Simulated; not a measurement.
# HNO2 (SMILES O=NO) at r2SCAN/STO-3G

What is the energy change on altering one bond length of HNO2 at r2SCAN/STO-3G? 

The calculation is run with an electronic-structure code.

61 further runs of the same task are left out: 1 that didn't finish, 60 set aside as unsound or not needed.

**What is known from experiment.**

Nitrous acid has planar trans and cis conformers, which need separate calculations. For the ideal gas at 0 K, a reference work gives formation enthalpies from the elements of $-17.37 \pm 0.32$ kcal/mol (trans) and $-16.85 \pm 0.32$ kcal/mol (cis) [1]. Another compilation gives $-78.66$ and $-76.57$ kJ/mol, respectively, for the gas [2]; these fit room temperature rather than 0 K, since the thermal shift makes the formation enthalpy more negative by roughly 6 kJ/mol. Both place trans lower, by $0.52$ kcal/mol [1] and $2.09$ kJ/mol [2]. Zero-point energy makes the 0 K formation enthalpies less negative than static reaction energies, by roughly 5 kcal/mol. The total dipole moment of the gas-phase cis conformer is compiled as $1.423$ D [4].

Infrared spectra were taken at 11 K in solid argon, on material sublimed from electron-irradiated ice and redeposited with the argon; both conformers were identified by comparison with literature band positions [3]. The trans lines include the O–H stretch at $3568.4$ cm$^{-1}$, the N=O stretch at $1688.1$ cm$^{-1}$ and, as the lower member of a close pair, the N–O–H bend at $1263.8$ cm$^{-1}$ [3]. For cis, the N=O stretch lies at $1632.8$ cm$^{-1}$ and the N–O stretch at $850.2$ cm$^{-1}$ [3]. These are anharmonic fundamentals of a molecule held in a matrix. A harmonic calculation should place the O–H stretch higher, by roughly 200 cm$^{-1}$, mostly through anharmonicity, with a smaller contribution from the lowering of this mode by argon.

Sources

[1] a printed reference work, on enthalpies of formation of small gas molecules
[2] a printed reference work, on thermochemical data and chemical exergy of inorganic compounds
[3] "VIZSLA -- Versatile Ice Zigzag Sublimation Setup for Laboratory Astrochemistry" (2021, arXiv:2107.00445)
[4] a printed reference work, on electric dipole moments of small molecules

The runs below aren't set against these values.

## 1. The structure to begin with

The species is HNO2 (4 atoms), meant as a singlet with charge 0. SMILES: `O=NO`. Geometry: relaxed at PBE0-D4/def2-TZVP.

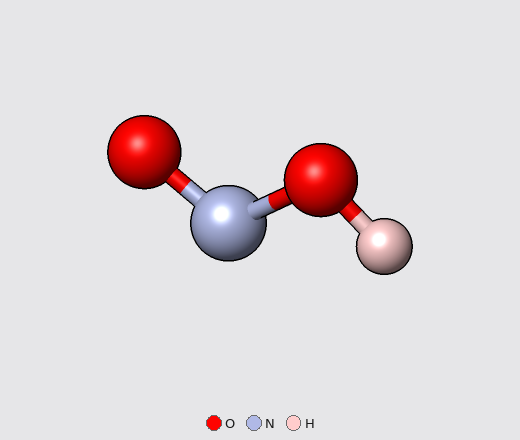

The structure, seen from a chosen angle (oxygen red, nitrogen light blue, hydrogen pink).

## 2. The energy at r2SCAN/STO-3G

The input, run.yaml:

```yaml
basis:
  gaussian:
    orbitals: STO-3G
crystal:
  periodic: [false, false, false]
  atoms:
    - {symbol: O, position_ang: [0.413650, 0.047230, 1.437260]}
    - {symbol: N, position_ang: [0.320150, -0.419400, 0.377370]}
    - {symbol: O, position_ang: [-0.362650, 0.434660, -0.492650]}
    - {symbol: H, position_ang: [-0.371140, -0.062490, -1.321980]}
hamiltonian:
  xc: r2scan
accuracy: high
```

Started as:

```sh
$ dft run run.yaml --threads 1 --pin off --max-ram 3480MiB --events-out events.jsonl --progress --plain --runs-dir runs
```

What it wrote:

```text
Warning: RAYON_NUM_THREADS=1 ignored (pool sized by the plan → 1); use --threads N
Functional definition: r2SCAN
  name "r2SCAN"
  parameter k0 = 0.174
  parameter k1 = 0.065
  parameter a1 = 4.9479
  exchange = r2scan_x(k0 = k0, k1 = k1, a1 = a1)
  correlation = r2scan_c
275 factors; integrals over basis functions are off by at most 2.3e-8 eV
mean field evaluation 1: about -5518.2377 eV, gradient 1.8e1 eV
mean field evaluation 2: about -5515.6399 eV, gradient 3.8e1 eV
mean field evaluation 4: about -5519.0703 eV, gradient 3.1e0 eV
mean field evaluation 8: about -5519.0500 eV, gradient 8.0e-2 eV
mean field evaluation 16: about -5519.0500 eV, gradient 2.9e-7 eV
mean field -5519.05000460 eV, -202.8213467225 hartree, gradient 8.8e-8 eV, S^2 0.000000; 0 other end points of the search recorded, 0 dependent functions left out
reference -5519.05000482 eV, -202.8213467305 hartree; 12, 12 occupied and 4, 4 virtual orbitals, 275 factors
Total energy: -5519.05000482 eV, -202.8213467305 hartree
```

Run time: 0.84 s. Hardware: 1 thread of Intel Xeon 6975P-C (Granite Rapids), shared host; peak memory 0.13 GiB.

## 3. The distorted shape

The input, molecule.yaml:

```yaml
crystal:
  periodic: [false, false, false]
  atoms:
    - symbol: O
      position_ang: [0.584360, -0.166298, 1.654778]
    - symbol: "N"
      position_ang: [0.490860, -0.632928, 0.594888]
    - symbol: O
      position_ang: [-0.362650, 0.434660, -0.492650]
    - symbol: H
      position_ang: [-0.371140, -0.062490, -1.321980]
basis:
  gaussian: {orbitals: STO-3G}
magnetization: {spin_polarized: false}
hamiltonian: {xc: {name: r2SCAN}}
accuracy: high
```

Started as:

```sh
$ dft run molecule.yaml --threads 1 --pin off --max-ram 3480MiB --events-out events.jsonl --progress --plain --runs-dir runs
```

What it wrote, cut to the lines that bear on the results:

```text
Warning: RAYON_NUM_THREADS=1 ignored (pool sized by the plan → 1); use --threads N
[... 7 set-up lines as earlier in the session ...]
273 factors; integrals over basis functions are off by at most 3.2e-8 eV
mean field evaluation 1: about -5515.2739 eV, gradient 2.8e1 eV
mean field evaluation 2: about -5417.5602 eV, gradient 1.1e2 eV
mean field evaluation 4: about -5514.7851 eV, gradient 2.9e1 eV
mean field evaluation 8: about -5518.8986 eV, gradient 4.8e-2 eV
mean field -5518.83282941 eV, -202.8133656815 hartree, gradient 7.8e-8 eV, S^2 0.000000; 0 other end points of the search recorded, 0 dependent functions left out
reference -5518.83282963 eV, -202.8133656897 hartree; 12, 12 occupied and 4, 4 virtual orbitals, 273 factors
Total energy: -5518.83282963 eV, -202.8133656897 hartree
```

Run time: 1.1 s. Hardware: 1 thread of Intel Xeon 6975P-C (Granite Rapids), shared host; peak memory 0.13 GiB.

## 4. Results

At r2SCAN/STO-3G:

| quantity | value |
| --- | --- |
| first shape: total energy | -202.82135 Eh |
| distorted shape: total energy | -202.81337 Eh |
| energy change with the N2–O3 bond stretched from 1.397 to 1.747 Å | 0.217 eV |

With the N2–O3 bond stretched from 1.397 to 1.747 Å the energy rises by 0.22 eV (5.0 kcal/mol). The first shape isn't relaxed at this level, so the change isn't measured from a minimum. The minimal basis adds a large error of its own.
